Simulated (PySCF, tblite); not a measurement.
# CS: changes of charge

Wanted: changes of charge for CS (`[C-]#[S+]`).

Programs: tblite 0.8.0 and PySCF 2.14.0, with routines of our own; each step states its level. All values are computed. Atoms count from 0.

**The experiment to reproduce.**

Carbon monosulfide is a diatomic molecule, described here in the gas phase. The values are compiled ones from reference works.

The equilibrium distance between carbon and sulfur is given as 1.53 Å [5], and a second compilation puts the bond length at 1.5349 Å [7], which rounds to the same figure. The rotational constant of the vibrational ground state, B₀, is 0.817085 cm⁻¹ [9]. Zero-point vibration makes B₀ smaller, by roughly 0.4 %, than the constant Bₑ that follows from a calculated equilibrium bond length.

The electric dipole moment is listed as 1.958 D [4] and as 1.98 D [5], a difference of about 0.02 D.

For the first ionisation energy, one compilation gives 11.33 ± 0.01 eV [1] and another 11.71 eV [2]. The higher figure is an old one and lies well above the usual value of about 11.3 eV, so the lower is to be preferred. Electron spectroscopy gives a vertical ionisation energy of 11.4 eV for the outermost valence shell [3]; this refers to ionisation at the geometry of the neutral molecule, and is to be compared with a calculation in which the ion is not allowed to relax. The electron affinity is small, at 0.21 eV [6] or 0.20 eV [2].

The energy needed to break the molecule into its atoms is listed as 173.6 ± 3.5 kcal/mol [7], an old value; more recent work places it slightly lower. The proton affinity, which measures the energy released when the gaseous molecule takes up a proton, is 791.5 kJ/mol [8].

Sources

[1] a printed reference work, on ionization potentials of gas-phase molecules
[2] a printed reference work, on absolute electronegativity and hardness of atoms and ligands
[3] a printed reference work, on molecular photoionization in astrophysics and aeronomy
[4] a printed reference work, on electric dipole moments of small molecules
[5] a printed reference work, on bond lengths and dipole moments of small molecules
[6] a printed reference work, on molecular dipole moments, polarizabilities and electron affinities
[7] a printed reference work, on bond lengths and energies of heteronuclear diatomics
[8] a printed reference work, on gas-phase proton affinities of small molecules
[9] a printed reference work, on infrared, rotational and Raman spectroscopy of small molecules

Compared below:

From NIST CCCBDB values in ase.data.cccbdb_ip, for the gas of CS: ionisation energy 11.33 eV (adiabatic).

The results are compared with them further down.

## Step 1: The system as given

2 atoms, charge 0, multiplicity 1; geometry from: start built from the parent or by distance geometry.

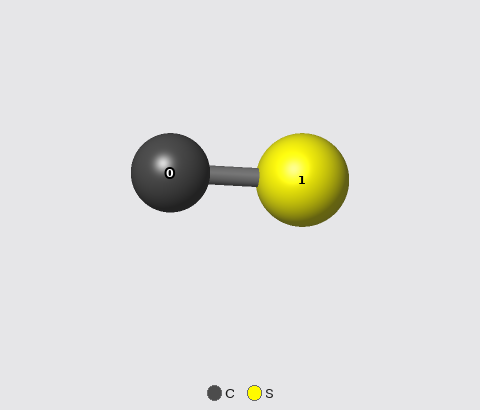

The starting geometry (carbon dark grey, sulfur yellow).

## Step 2: Optimising the geometry with GFN2-xTB

Job settings and geometry (Å):

```
{"job": {"kind": "relax", "xc": "GFN2-xTB", "basis": "xTB"}, "charge": 0, "multiplicity": 1}
C      0.711600    -0.006100    -0.005300
S     -0.706100     0.008700    -0.023000
```

On the command line:

```bash
$ OMP_NUM_THREADS=1 python redox_run.py task.json out
```

One launch serves the whole session: the jobs run in the order shown.

The program printed:

```text
step      E/eV     max force
  0    -142.93214    9.045
  1    -142.81118    5.887
  2    -143.27163    2.765
  3    -143.30331    2.591
  4    -143.34815    0.397
  5    -143.34945    0.047
  6    -143.34946    0.001
```

The steps of the relaxation: (the energy doesn't fall at every step)

```csv
step,energy from step 0 (eV),largest force (eV/Å)
0,0.0000,9.0452
1,0.1210,5.8868
2,-0.3395,2.7654
3,-0.3712,2.5913
4,-0.4160,0.3971
5,-0.4173,0.0470
6,-0.4173,0.0010
```

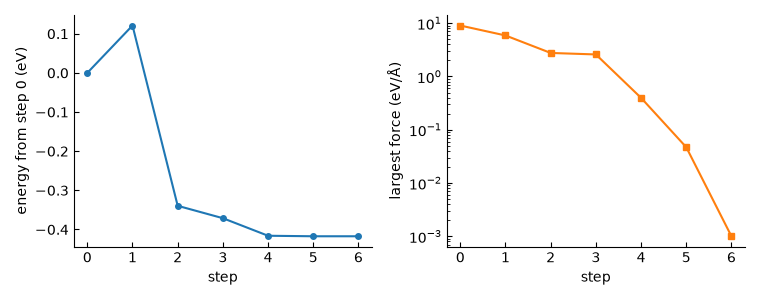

Energy and largest force along the relaxation.

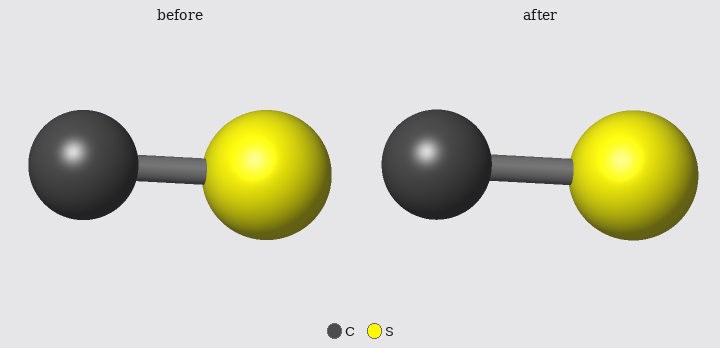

The geometry before (left) and after (right).

The bond:

```
 bond  before (Å)  after (Å)  change (Å)
C0–S1       1.418      1.521      +0.103
```

The end geometry stands in the next job.

## Step 3: Harmonic vibrations with GFN2-xTB

Job settings and geometry (Å):

```
{"job": {"kind": "ir", "xc": "GFN2-xTB", "basis": "xTB"}, "charge": 0, "multiplicity": 1}
C      0.763268    -0.006656    -0.004635
S     -0.757755     0.009193    -0.023662
```

The program printed:

```text
mode    cm-1     km/mol
  1    1387.7      0.03
ZPE 8.300  H(298)-E 16.997  G(298)-E -45.699 kJ/mol  S 210.28 J/(mol K)
```

The strongest bands and the atoms that carry them (share of the mass-weighted mode):

```
cm⁻¹  km/mol             atoms
1388     0.0  C0 73 %, S1 27 %
```

## Step 4: Optimising the geometry at PBE0-D3(BJ)/ma-def2-SVP

Job settings and geometry (Å):

```
{"job": {"xc": "PBE0", "basis": "ma-def2-SVP", "d3": "d3bj", "grid": 1, "kind": "geom"}, "charge": 0, "multiplicity": 1}
C      0.763268    -0.006656    -0.004635
S     -0.757755     0.009193    -0.023662
```

The program printed:

```text
step   0  E = -435.86862498  max force = 0.016776
step   1  E = -435.86884839  max force = 0.000442
step   2  E = -435.86884852  max force = 0.000015
optimisation converged
```

It took 1 s on 1 thread of Intel Xeon Platinum 8488C, shared host.

Relaxation path:

```
step  energy from step 0 (eV)  largest force component (eV/Å)
   0                   0.0000                          0.8627
   1                  -0.0061                          0.0227
   2                  -0.0061                          0.0008
```

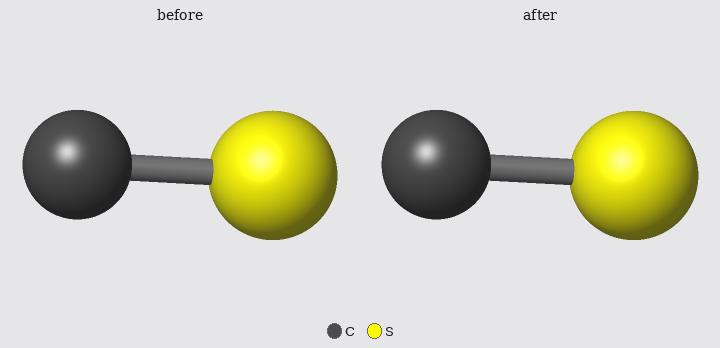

The geometry before (left) and after (right).

The bond:

```csv
bond,before (Å),after (Å),change (Å)
C0–S1,1.521,1.536,+0.014
```

The next job starts from the end point, and lists it.

| at the end point | value |
| --- | --- |
| point group (found at 0.08 Å tolerance) | Cinfv |
| rotational constants (GHz, main isotopes) | 24.564, 24.564 |
| dipole moment (D) | 1.86 |

## Step 5: Harmonic vibrations (CS): PBE0-D3(BJ)/ma-def2-SVP

Job settings and geometry (Å):

```
{"job": {"xc": "PBE0", "basis": "ma-def2-SVP", "d3": "d3bj", "grid": 2, "kind": "hessian"}, "charge": 0, "multiplicity": 1}
C      0.770285    -0.006824    -0.004345
S     -0.765069     0.009498    -0.023966
```

The program printed:

```text
coarse grid: 2712 points
cycle   1  E = -435.8252688957  dE =  1.001e-01  |g| = 7.960e-02  |ddm| = 1.846e+00
cycle   2  E = -435.8263555561  dE = -1.087e-03  |g| = 4.772e-02  |ddm| = 1.776e-01
cycle   3  E = -435.8259899093  dE =  3.656e-04  |g| = 5.711e-02  |ddm| = 9.825e-02
cycle   4  E = -435.8269961759  dE = -1.006e-03  |g| = 2.856e-03  |ddm| = 6.013e-02
cycle   5  E = -435.8269989533  dE = -2.777e-06  |g| = 3.494e-04  |ddm| = 4.287e-03
final grid: 22960 points
cycle   6  E = -435.8688272538  dE =  1.586e-05  |g| = 9.076e-03  |ddm| = 1.769e-02
cycle   7  E = -435.8686906917  dE =  1.366e-04  |g| = 2.308e-02  |ddm| = 3.060e-02
cycle   8  E = -435.8688513175  dE = -1.606e-04  |g| = 5.800e-04  |ddm| = 2.253e-02
cycle   9  E = -435.8688514247  dE = -1.072e-07  |g| = 2.782e-05  |ddm| = 7.340e-04
cycle  10  E = -435.8688514249  dE = -2.548e-10  |g| = 3.943e-06  |ddm| = 4.405e-05
cycle  11  E = -435.8688514249  dE = -4.945e-12  |g| = 1.545e-07  |ddm| = 7.268e-06
converged SCF energy = -435.8688514249

mode    cm-1
  1    1341.9
ZPE 8.027  H(298)-E 16.728  G(298)-E -46.020 kJ/mol  S 210.46 J/(mol K)
```

Wall time 3 s (1 thread of Intel Xeon Platinum 8488C, shared host).

Zero-point energy 8.03 kJ/mol (xTB gave 8.30).

## Step 6: Single point (CS): wB97X-D3(BJ)/ma-def2-TZVP

Geometry: PBE0-D3(BJ)/ma-def2-SVP.

Job settings and geometry (Å):

```
{"job": {"kind": "sp", "xc": "wB97X", "basis": "ma-def2-TZVP", "d3": "d3bj", "grid": 2}, "charge": 0, "multiplicity": 1}
C      0.770285    -0.006824    -0.004345
S     -0.765069     0.009498    -0.023966
```

The program printed:

```text
coarse grid: 2712 points
cycle   1  E = -436.2407279769  dE =  3.858e-02  |g| = 2.332e-01  |ddm| = 1.263e+00
cycle   2  E = -436.2314793133  dE =  9.249e-03  |g| = 3.171e-01  |ddm| = 3.320e-01
cycle   3  E = -436.2574123739  dE = -2.593e-02  |g| = 2.559e-02  |ddm| = 2.098e-01
cycle   4  E = -436.2575637710  dE = -1.514e-04  |g| = 7.061e-03  |ddm| = 3.501e-02
cycle   5  E = -436.2575855493  dE = -2.178e-05  |g| = 1.467e-03  |ddm| = 1.087e-02
cycle   6  E = -436.2575878717  dE = -2.322e-06  |g| = 3.508e-04  |ddm| = 4.700e-03
final grid: 22960 points
cycle   7  E = -436.2584435466  dE = -7.136e-06  |g| = 2.460e-03  |ddm| = 1.490e-02
cycle   8  E = -436.2584425856  dE =  9.610e-07  |g| = 3.173e-03  |ddm| = 3.708e-03
cycle   9  E = -436.2584450903  dE = -2.505e-06  |g| = 1.868e-04  |ddm| = 2.178e-03
cycle  10  E = -436.2584451069  dE = -1.656e-08  |g| = 6.531e-05  |ddm| = 2.779e-04
cycle  11  E = -436.2584451090  dE = -2.147e-09  |g| = 1.708e-05  |ddm| = 1.019e-04
converged SCF energy = -436.2584451090
```

It took 0.61 s on 1 thread of Intel Xeon Platinum 8488C, shared host.

## Step 7: Single point (CS+ (doublet)): wB97X-D3(BJ)/ma-def2-TZVP

Geometry: PBE0-D3(BJ)/ma-def2-SVP, that of another charge or spin state.

Job settings and geometry (Å):

```
{"job": {"kind": "sp", "xc": "wB97X", "basis": "ma-def2-TZVP", "d3": "d3bj", "grid": 2}, "charge": 1, "multiplicity": 2}
C      0.770285    -0.006824    -0.004345
S     -0.765069     0.009498    -0.023966
```

The program printed:

```text
final grid: 22960 points
cycle   1  E = -435.7350386066  dE =  2.627e-02  |g| = 4.247e-01  |ddm| = 4.793e-01
cycle   2  E = -435.6332559215  dE =  1.018e-01  |g| = 5.860e-01  |ddm| = 6.161e-01
cycle   3  E = -435.8288633636  dE = -1.956e-01  |g| = 2.869e-02  |ddm| = 3.923e-01
cycle   4  E = -435.8295005092  dE = -6.371e-04  |g| = 1.142e-02  |ddm| = 2.869e-02
cycle   5  E = -435.8298497436  dE = -3.492e-04  |g| = 7.325e-03  |ddm| = 2.132e-02
cycle   6  E = -435.8301655457  dE = -3.158e-04  |g| = 5.281e-03  |ddm| = 2.399e-02
cycle   7  E = -435.8304420298  dE = -2.765e-04  |g| = 2.822e-03  |ddm| = 3.235e-02
cycle   8  E = -435.8305196038  dE = -7.757e-05  |g| = 1.081e-03  |ddm| = 2.010e-02
cycle   9  E = -435.8305283083  dE = -8.704e-06  |g| = 3.036e-04  |ddm| = 7.628e-03
cycle  10  E = -435.8305284812  dE = -1.729e-07  |g| = 5.640e-05  |ddm| = 9.498e-04
cycle  11  E = -435.8305284843  dE = -3.138e-09  |g| = 1.278e-05  |ddm| = 9.883e-05
converged SCF energy = -435.8305284843
```

Run time: 1.2 s. Hardware: 1 thread of Intel Xeon Platinum 8488C, shared host.

## Step 8: Relaxing the molecule with GFN2-xTB

This step treats CS+ (doublet), labelled `[C]#[S+]` (the label fixes atoms and charge, not where charge and spin sit).

Job settings and geometry (Å):

```
{"job": {"kind": "relax", "xc": "GFN2-xTB", "basis": "xTB"}, "charge": 1, "multiplicity": 2}
C      0.786500    -0.012900    -0.009600
S     -0.775800     0.018200    -0.047000
```

The program printed:

```text
step      E/eV     max force
  0    -127.22351    4.447
  1    -127.32431    4.090
  2    -127.41044    0.923
  3    -127.41650    0.146
  4    -127.41665    0.007
```

Along the way:

| step | energy from step 0 (eV) | largest force (eV/Å) |
| --- | --- | --- |
| 0 | 0.0000 | 4.4471 |
| 1 | -0.1008 | 4.0900 |
| 2 | -0.1869 | 0.9234 |
| 3 | -0.1930 | 0.1461 |
| 4 | -0.1931 | 0.0070 |

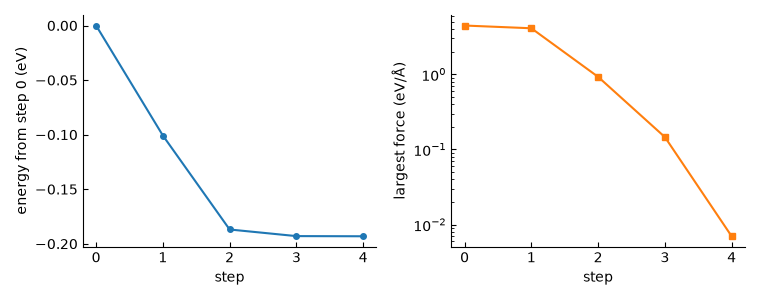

Energy and largest force along the relaxation.

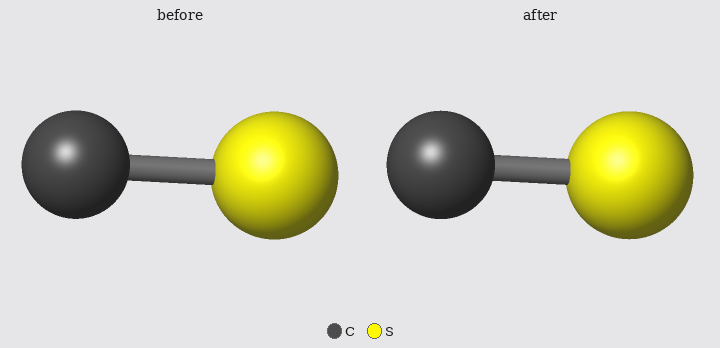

Before and after, at one scale.

The bond:

| bond | before (Å) | after (Å) | change (Å) |
| --- | --- | --- | --- |
| C0–S1 | 1.563 | 1.484 | -0.079 |

The next job starts from the end point, and lists it.

## Step 9: Vibrational analysis with GFN2-xTB

Job settings and geometry (Å):

```
{"job": {"kind": "ir", "xc": "GFN2-xTB", "basis": "xTB"}, "charge": 1, "multiplicity": 2}
C      0.746795    -0.012151    -0.010577
S     -0.736066     0.017361    -0.046031
```

The program printed:

```text
mode    cm-1     km/mol
  1    1508.9     11.37
ZPE 9.025  H(298)-E 17.714  G(298)-E -46.567 kJ/mol  S 215.60 J/(mol K)
```

Which atoms move in the most intense modes:

```
cm⁻¹  km/mol             atoms
1509    11.4  C0 73 %, S1 27 %
```

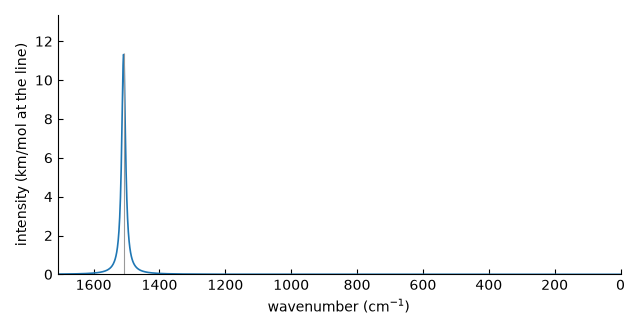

The infrared spectrum from these modes, unscaled. Lines are broadened to a width of 14 cm⁻¹ (Lorentzian).

## Step 10: Optimising the geometry at PBE0-D3(BJ)/ma-def2-SVP

This step treats CS+ (doublet), labelled `[C]#[S+]` (the label fixes atoms and charge, not where charge and spin sit).

Job settings and geometry (Å):

```
{"job": {"xc": "PBE0", "basis": "ma-def2-SVP", "d3": "d3bj", "grid": 1, "kind": "geom"}, "charge": 1, "multiplicity": 2}
C      0.746795    -0.012151    -0.010577
S     -0.736066     0.017361    -0.046031
```

The program printed:

```text
step   0  E = -435.45051710  max force = 0.009592
step   1  E = -435.45058069  max force = 0.000445
step   2  E = -435.45058086  max force = 0.000005
optimisation converged
```

Wall time 1.2 s (1 thread of Intel Xeon Platinum 8488C, shared host).

Relaxation path:

```
step  energy from step 0 (eV)  largest force component (eV/Å)
   0                   0.0000                          0.4932
   1                  -0.0017                          0.0229
   2                  -0.0017                          0.0003
```

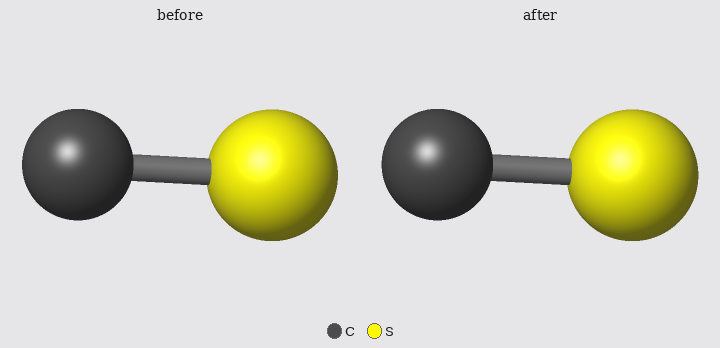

Before and after, at one scale.

The bond:

```
 bond  before (Å)  after (Å)  change (Å)
C0–S1       1.484      1.491      +0.007
```

The next job starts from the end point, and lists it.

```csv
at the end point,value
point group (found at 0.08 Å tolerance),Cinfv
"rotational constants (GHz, main isotopes)","26.067, 26.067"
⟨S²⟩,0.817
```

## Step 11: Harmonic vibrations (CS+ (doublet), [C]#[S+]): PBE0-D3(BJ)/ma-def2-SVP

Job settings and geometry (Å):

```
{"job": {"xc": "PBE0", "basis": "ma-def2-SVP", "d3": "d3bj", "grid": 2, "kind": "hessian"}, "charge": 1, "multiplicity": 2}
C      0.750094    -0.011738    -0.011111
S     -0.739896     0.016950    -0.045508
```

The program printed:

```text
coarse grid: 2712 points
cycle   1  E = -435.3491809050  dE =  6.437e-01  |g| = 2.622e-01  |ddm| = 1.375e+00
cycle   2  E = -435.2226703918  dE =  1.265e-01  |g| = 5.704e-01  |ddm| = 7.467e-01
cycle   3  E = -435.3990554023  dE = -1.764e-01  |g| = 1.198e-01  |ddm| = 5.589e-01
cycle   4  E = -435.4076769998  dE = -8.622e-03  |g| = 1.635e-02  |ddm| = 1.551e-01
cycle   5  E = -435.4084022146  dE = -7.252e-04  |g| = 8.025e-03  |ddm| = 4.690e-02
cycle   6  E = -435.4087374001  dE = -3.352e-04  |g| = 5.551e-03  |ddm| = 3.306e-02
cycle   7  E = -435.4090039337  dE = -2.665e-04  |g| = 2.829e-03  |ddm| = 4.518e-02
cycle   8  E = -435.4090516847  dE = -4.775e-05  |g| = 4.114e-04  |ddm| = 2.461e-02
cycle   9  E = -435.4090523468  dE = -6.621e-07  |g| = 3.788e-05  |ddm| = 3.056e-03
final grid: 22960 points
cycle  10  E = -435.4505657074  dE =  7.348e-06  |g| = 4.963e-03  |ddm| = 1.180e-02
cycle  11  E = -435.4504754811  dE =  9.023e-05  |g| = 1.323e-02  |ddm| = 1.620e-02
cycle  12  E = -435.4505800610  dE = -1.046e-04  |g| = 2.960e-04  |ddm| = 1.202e-02
cycle  13  E = -435.4505801360  dE = -7.498e-08  |g| = 7.571e-05  |ddm| = 4.227e-04
cycle  14  E = -435.4505801614  dE = -2.545e-08  |g| = 4.537e-05  |ddm| = 2.874e-04
cycle  15  E = -435.4505801777  dE = -1.627e-08  |g| = 2.605e-05  |ddm| = 3.085e-04
cycle  16  E = -435.4505801831  dE = -5.347e-09  |g| = 3.284e-06  |ddm| = 2.723e-04
cycle  17  E = -435.4505801831  dE = -4.133e-11  |g| = 1.069e-06  |ddm| = 2.248e-05
converged SCF energy = -435.4505801831

mode    cm-1
  1    1456.1
ZPE 8.709  H(298)-E 17.401  G(298)-E -46.907 kJ/mol  S 215.69 J/(mol K)
```

Wall time 5.7 s (1 thread of Intel Xeon Platinum 8488C, shared host).

Zero-point energy 8.71 kJ/mol (xTB gave 9.03).

## Step 12: Single point (CS): wB97X-D3(BJ)/ma-def2-TZVP

Geometry: PBE0-D3(BJ)/ma-def2-SVP, that of another charge or spin state.

Job settings and geometry (Å):

```
{"job": {"kind": "sp", "xc": "wB97X", "basis": "ma-def2-TZVP", "d3": "d3bj", "grid": 2}, "charge": 0, "multiplicity": 1}
C      0.750094    -0.011738    -0.011111
S     -0.739896     0.016950    -0.045508
```

The program printed:

```text
coarse grid: 2712 points
cycle   1  E = -436.2467925806  dE =  1.118e-01  |g| = 1.785e-01  |ddm| = 1.299e+00
cycle   2  E = -436.2460517087  dE =  7.409e-04  |g| = 1.992e-01  |ddm| = 2.222e-01
cycle   3  E = -436.2561273320  dE = -1.008e-02  |g| = 2.940e-02  |ddm| = 1.485e-01
cycle   4  E = -436.2563478944  dE = -2.206e-04  |g| = 6.590e-03  |ddm| = 3.547e-02
cycle   5  E = -436.2563649749  dE = -1.708e-05  |g| = 1.411e-03  |ddm| = 9.624e-03
cycle   6  E = -436.2563669951  dE = -2.020e-06  |g| = 3.300e-04  |ddm| = 4.470e-03
final grid: 22960 points
cycle   7  E = -436.2573630040  dE = -7.354e-06  |g| = 2.203e-03  |ddm| = 1.499e-02
cycle   8  E = -436.2573624882  dE =  5.159e-07  |g| = 2.681e-03  |ddm| = 3.483e-03
cycle   9  E = -436.2573642478  dE = -1.760e-06  |g| = 1.896e-04  |ddm| = 1.894e-03
cycle  10  E = -436.2573642650  dE = -1.724e-08  |g| = 6.387e-05  |ddm| = 3.085e-04
cycle  11  E = -436.2573642670  dE = -1.915e-09  |g| = 1.663e-05  |ddm| = 1.013e-04
converged SCF energy = -436.2573642670
```

Run time: 0.69 s. Hardware: 1 thread of Intel Xeon Platinum 8488C, shared host.

## Step 13: Single point (CS+ (doublet), [C]#[S+]): wB97X-D3(BJ)/ma-def2-TZVP

Geometry: PBE0-D3(BJ)/ma-def2-SVP.

Job settings and geometry (Å):

```
{"job": {"kind": "sp", "xc": "wB97X", "basis": "ma-def2-TZVP", "d3": "d3bj", "grid": 2}, "charge": 1, "multiplicity": 2}
C      0.750094    -0.011738    -0.011111
S     -0.739896     0.016950    -0.045508
```

The program printed:

```text
final grid: 22960 points
cycle   1  E = -435.7395976084  dE =  2.249e-02  |g| = 4.258e-01  |ddm| = 4.878e-01
cycle   2  E = -435.6532986948  dE =  8.630e-02  |g| = 5.677e-01  |ddm| = 6.060e-01
cycle   3  E = -435.8326770821  dE = -1.794e-01  |g| = 2.739e-02  |ddm| = 3.804e-01
cycle   4  E = -435.8332738705  dE = -5.968e-04  |g| = 1.094e-02  |ddm| = 2.791e-02
cycle   5  E = -435.8335893363  dE = -3.155e-04  |g| = 6.842e-03  |ddm| = 2.077e-02
cycle   6  E = -435.8338537383  dE = -2.644e-04  |g| = 4.571e-03  |ddm| = 2.266e-02
cycle   7  E = -435.8340329040  dE = -1.792e-04  |g| = 2.177e-03  |ddm| = 2.557e-02
cycle   8  E = -435.8340706226  dE = -3.772e-05  |g| = 8.494e-04  |ddm| = 1.272e-02
cycle   9  E = -435.8340750588  dE = -4.436e-06  |g| = 2.285e-04  |ddm| = 4.943e-03
cycle  10  E = -435.8340751556  dE = -9.681e-08  |g| = 4.607e-05  |ddm| = 6.905e-04
cycle  11  E = -435.8340751578  dE = -2.162e-09  |g| = 9.151e-06  |ddm| = 8.038e-05
converged SCF energy = -435.8340751578
```

Run time: 1.2 s. Hardware: 1 thread of Intel Xeon Platinum 8488C, shared host.

## Step 14: Single point (CS− (doublet)): wB97X-D3(BJ)/ma-def2-TZVP

Geometry: PBE0-D3(BJ)/ma-def2-SVP, that of another charge or spin state.

Job settings and geometry (Å):

```
{"job": {"kind": "sp", "xc": "wB97X", "basis": "ma-def2-TZVP", "d3": "d3bj", "grid": 2}, "charge": -1, "multiplicity": 2}
C      0.770285    -0.006824    -0.004345
S     -0.765069     0.009498    -0.023966
```

The program printed:

```text
final grid: 22960 points
cycle   1  E = -436.2433728213  dE = -1.739e-02  |g| = 1.830e-01  |ddm| = 6.453e-01
cycle   2  E = -436.2401048549  dE =  3.268e-03  |g| = 2.056e-01  |ddm| = 4.663e-01
cycle   3  E = -436.2624267274  dE = -2.232e-02  |g| = 2.441e-02  |ddm| = 1.647e-01
cycle   4  E = -436.2627481568  dE = -3.214e-04  |g| = 6.191e-03  |ddm| = 3.666e-02
cycle   5  E = -436.2628864854  dE = -1.383e-04  |g| = 2.612e-03  |ddm| = 6.027e-02
cycle   6  E = -436.2629221755  dE = -3.569e-05  |g| = 9.516e-04  |ddm| = 4.002e-02
cycle   7  E = -436.2629270396  dE = -4.864e-06  |g| = 4.146e-04  |ddm| = 1.306e-02
cycle   8  E = -436.2629278285  dE = -7.890e-07  |g| = 1.831e-04  |ddm| = 1.927e-03
cycle   9  E = -436.2629280401  dE = -2.115e-07  |g| = 6.259e-05  |ddm| = 1.591e-03
cycle  10  E = -436.2629280610  dE = -2.094e-08  |g| = 2.356e-05  |ddm| = 7.193e-04
cycle  11  E = -436.2629280633  dE = -2.311e-09  |g| = 8.504e-06  |ddm| = 1.058e-04
converged SCF energy = -436.2629280633
```

Wall time 1.2 s (1 thread of Intel Xeon Platinum 8488C, shared host).

[end of part 1 of 4]
